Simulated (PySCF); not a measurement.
# CH3F (fluoromethane) at 4 levels

Aim: a comparison of 4 runs (PBE0/STO-3G, r2SCAN/STO-3G, MP2/STO-3G, CCSDT/STO-3G) of CH3F (fluoromethane). 

The results are computed with PySCF 2.14.0.

8 further runs of the same task are left out: 8 set aside as unsound or not needed.

**What is known from experiment.**

The species is fluoromethane, a symmetric top of C₃ᵥ symmetry, and most of the values are compiled ones from reference works. The compiled geometry has a C–F bond of 1.383 Å, a C–H bond of 1.100 Å and an H–C–H angle of 110.6° [6]; a rounded C–F length of 139 pm is also tabulated [10]. Hard X-ray diffraction on the fluid near and above its critical point gave a C–F distance of 1.416 ± 0.008 Å, independent of density [9]. This distance, called an equilibrium one in the source, comes from a Debye-equation fit with a separate displacement parameter [9]. It exceeds the compiled 1.383 Å by 0.033 Å, about four times its stated uncertainty, and is unusually long for this molecule, so it is a poor reference for the free-molecule geometry. The rotational constant B, perpendicular to the symmetry axis, is 25536.12 MHz [8]. An older microwave value of 0.851204 cm⁻¹ [7] is about 0.07% lower on conversion; the former is preferred because it matches the well-established ground-state constant.

The C–F stretch ν₃ of the isolated monomer lies at 1048.6 cm⁻¹ in the infrared [13]. An older compiled value puts the CH₃ deformation ν₂ at 1468 cm⁻¹ [14], but this figure is closer to the degenerate deformation ν₅, which lies slightly above ν₂, so the assignment is doubtful. The electric dipole moment is given as 6.19 × 10⁻³⁰ C m [1], 1.85 D [2] and 1.858 D [3], which agree to within 0.01 D. The mean static polarisability, from the dielectric constant, is 3.30 × 10⁻⁴⁰ C² m² J⁻¹ [1].

Photoelectron spectroscopy gives an adiabatic ionisation energy of 12.54 eV and a vertical one of 13.05 eV for the 2e orbital [4]; another compilation has 12.47 eV for the first ionisation energy [5]. The vertical value is the one to set beside a calculation at the fixed geometry of the neutral molecule. Core-level binding energies from X-ray photoelectron spectroscopy are 293.6 ± 0.2 eV for C 1s and 692.4 ± 0.2 eV for F 1s [11]. The proton affinity is 598.9 kJ/mol [12], and the C–F bond strength, for dissociation into CH₃ and F, is 460 kJ/mol [10]. Relative to a static calculation, anharmonicity lowers the C–F stretch by roughly 20–30 cm⁻¹, zero-point energy lowers the bond strength by roughly 25 kJ/mol, and the dielectric polarisability includes a positive vibrational part beyond the electronic one.

The compiled ¹H NMR shifts of the methyl protons are 4.26 ppm [18], 4.3 ppm [17] and 4.5 ppm [16], and the geminal ²J(H–H) coupling is −9.6 Hz [15]; these are suited only to coarse comparison.

Sources

[1] a printed reference work, on molecular polarisabilities and hyperpolarisabilities of small molecules
[2] a printed reference work, on gas-phase electric dipole moments of small molecules
[3] a printed reference work, on permittivity and dipole moments of gases
[4] a printed reference work, on ionization energies of small gas-phase molecules
[5] a printed reference work, on gas-phase proton affinities and ionisation energies
[6] a printed reference work, on calculated and experimental geometries of small molecules
[7] a printed reference work, on microwave rotational spectroscopy of symmetric top molecules
[8] a printed reference work, on rotational energy levels of symmetric rotor molecules
[9] "The structure of fluid trifluoromethane and methylfluoride" (2000, arXiv:cond-mat/0006157)
[10] a printed reference work, on naming, properties and preparation of alkyl halides
[11] a printed reference work, on core-level binding energies of small gas molecules
[12] a printed reference work, on gas-phase proton affinities of small molecules
[13] a printed reference work, on infrared predissociation spectroscopy of size-selected molecular clusters
[14] a printed reference work, on photoelectron spectra of fluoromethanes and halogenated ethane
[15] a printed reference work, on geminal proton coupling constants in NMR spectroscopy
[16] a printed reference work, on proton NMR chemical shifts of organic groups
[17] a printed reference work, on proton NMR shifts, units and azeotrope tables
[18] a printed reference work, on proton NMR chemical shifts and substituent effects

This is context; the session makes no direct comparison.

## (1) The system as given

The species is CH3F (5 atoms), meant as a singlet with charge 0. SMILES: `CF`. The C1–H3 distance was set to 3.058 Å, away from the relaxed value. At this shape a bond of the SMILES string is far longer than usual.

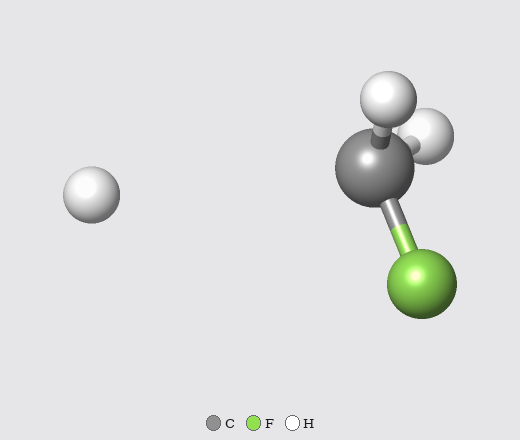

Viewed from a chosen angle; carbon grey, fluorine green, hydrogen white.

## (2) A single-point energy at PBE0/STO-3G (run 1)

The input, job.py:

```python
from pyscf import gto, dft

mol = gto.M(
    atom=[
    ('C', (1.511698, 1.220539, 0.126240)),
    ('F', (2.656498, 0.477139, -0.050160)),
    ('H', (-0.918700, -0.626900, -0.058000)),
    ('H', (1.457598, 1.983639, -0.653560)),
    ('H', (1.542598, 1.696139, 1.109140)),
],
    max_memory=1860,
    basis='sto-3g',
    verbose=3,
)

mf = dft.RKS(mol)
mf.xc = 'pbe0'
mf.grids.level = 5
mf.conv_tol = 1e-10
mf.kernel()
if not mf.converged:
    mf = mf.newton().run(mf.mo_coeff, mf.mo_occ)

etot = mf.e_tot
print('E = %.10f Eh' % etot)
```

Started as:

```bash
$ OMP_NUM_THREADS=1 python job.py
```

The log of the run:

```text
converged SCF energy = -137.386326734015
E = -137.3863267340 Eh
```

Run time: 4.2 s. Hardware: 1 thread of Intel Xeon Platinum 8488C (Sapphire Rapids), shared host; peak memory 0.17 GiB.

## (3) A single-point energy at r2SCAN/STO-3G (run 2)

The input, input.py:

```python
from pyscf import gto, dft

mol = gto.Mole()
mol.atom = [
    ('C', (1.511698, 1.220539, 0.126240)),
    ('F', (2.656498, 0.477139, -0.050160)),
    ('H', (-0.918700, -0.626900, -0.058000)),
    ('H', (1.457598, 1.983639, -0.653560)),
    ('H', (1.542598, 1.696139, 1.109140)),
]
mol.verbose = 3
mol.basis = 'sto-3g'
mol.charge = 0
mol.max_memory = 1860
mol.build()

ks = dft.RKS(mol, xc='r2scan')
ks.grids.level = 5
ks.conv_tol = 1e-10
ks.kernel()
if not ks.converged:
    ks = ks.newton().run(ks.mo_coeff, ks.mo_occ)

e_tot = ks.e_tot
print('E = %.10f Eh' % e_tot)
```

Started as:

```bash
$ OMP_NUM_THREADS=1 python input.py
```

The log of the run:

```text
converged SCF energy = -137.487713115241
E = -137.4877131152 Eh
```

Wall time 13 s (1 thread of Intel Xeon Platinum 8488C (Sapphire Rapids), shared host); peak memory 0.18 GiB.

Run 3 isn't shown in full; the table further down has it.

## (4) A single-point energy at CCSDT/STO-3G (run 4)

The input, run.py:

```python
from pyscf import gto, cc

molecule = gto.M(
    atom='''
C      1.511698     1.220539     0.126240
F      2.656498     0.477139    -0.050160
H     -0.918700    -0.626900    -0.058000
H      1.457598     1.983639    -0.653560
H      1.542598     1.696139     1.109140
''',
    max_memory=1860,
    verbose=3,
    basis='sto-3g',
    charge=0,
)

mf = molecule.RHF()
mf.conv_tol = 1e-10
mf.kernel()
if not mf.converged:
    mf = mf.newton().run(mf.mo_coeff, mf.mo_occ)

mycc = cc.CCSDT(mf, frozen=2)
mycc.kernel()
e_tot = mycc.e_tot
print(f'total energy: {e_tot:.8f} hartree')
```

Started as:

```bash
$ OMP_NUM_THREADS=1 python run.py
```

The log of the run:

```text
converged SCF energy = -136.766846869023
_make_eris_incore_RCCSDT

WARN: A large `blksize` is being used, which may cause large memory consumption
      for storing contraction intermediates. If memory is sufficient, consider using
      `pyscf.cc.rccsdt_highm.RCCSDT` instead.

RCCSDT converged
E(RCCSDT) = -137.077297669102   E_corr = -0.3104508000787592
E_corr(same-spin) = -0.00729631909210479
E_corr(oppo-spin) = -0.303154480986654
total energy: -137.07729767 hartree
```

Run time: 1.7 s. Hardware: 1 thread of Intel Xeon Platinum 8488C (Sapphire Rapids), shared host; peak memory 0.12 GiB.

## (5) Overview of the runs

```tsv
run	level	integration grid	frozen core orbitals	energy (Eh)	dipole moment (D) of the reference	HOMO energy (eV)	LUMO energy (eV)	wall time
1	PBE0/STO-3G	5	–	-137.386327	1.54	-3.06	-1.07	4.2 s
2	r2SCAN/STO-3G	5	–	-137.487713	1.74	-2.51	-1.77	13 s
3	MP2/STO-3G	–	2	-136.996913	1.35	-4.58	1.36	1.2 s
4	CCSDT/STO-3G	–	2	-137.077298	1.35	-4.58	1.36	1.7 s
```

## (6) Results

| quantity | value |
| --- | --- |
| run 4: total energy | -137.07730 Eh |
| run 4: dipole moment (Hartree–Fock density) | 1.35 D |
| run 4: HOMO energy (Hartree–Fock orbitals) | -4.58 eV |
| run 4: LUMO energy (Hartree–Fock orbitals) | 1.36 eV |
| run 4: HOMO–LUMO gap (Hartree–Fock orbitals) | 5.94 eV |
| run 4: correlation energy (2 core orbitals frozen) | -310.5 mEh |
| run 4: T1 diagnostic | 0.016 |

What this shows: Totals of different functionals can't be ranked against each other. In runs 1, 2, 3, 4 the basis is minimal, so the values are rough. In runs 1, 2, 3 a closed-shell determinant meets a far-stretched bond, which it describes badly. All runs together took 20 s, the longest 13 s.
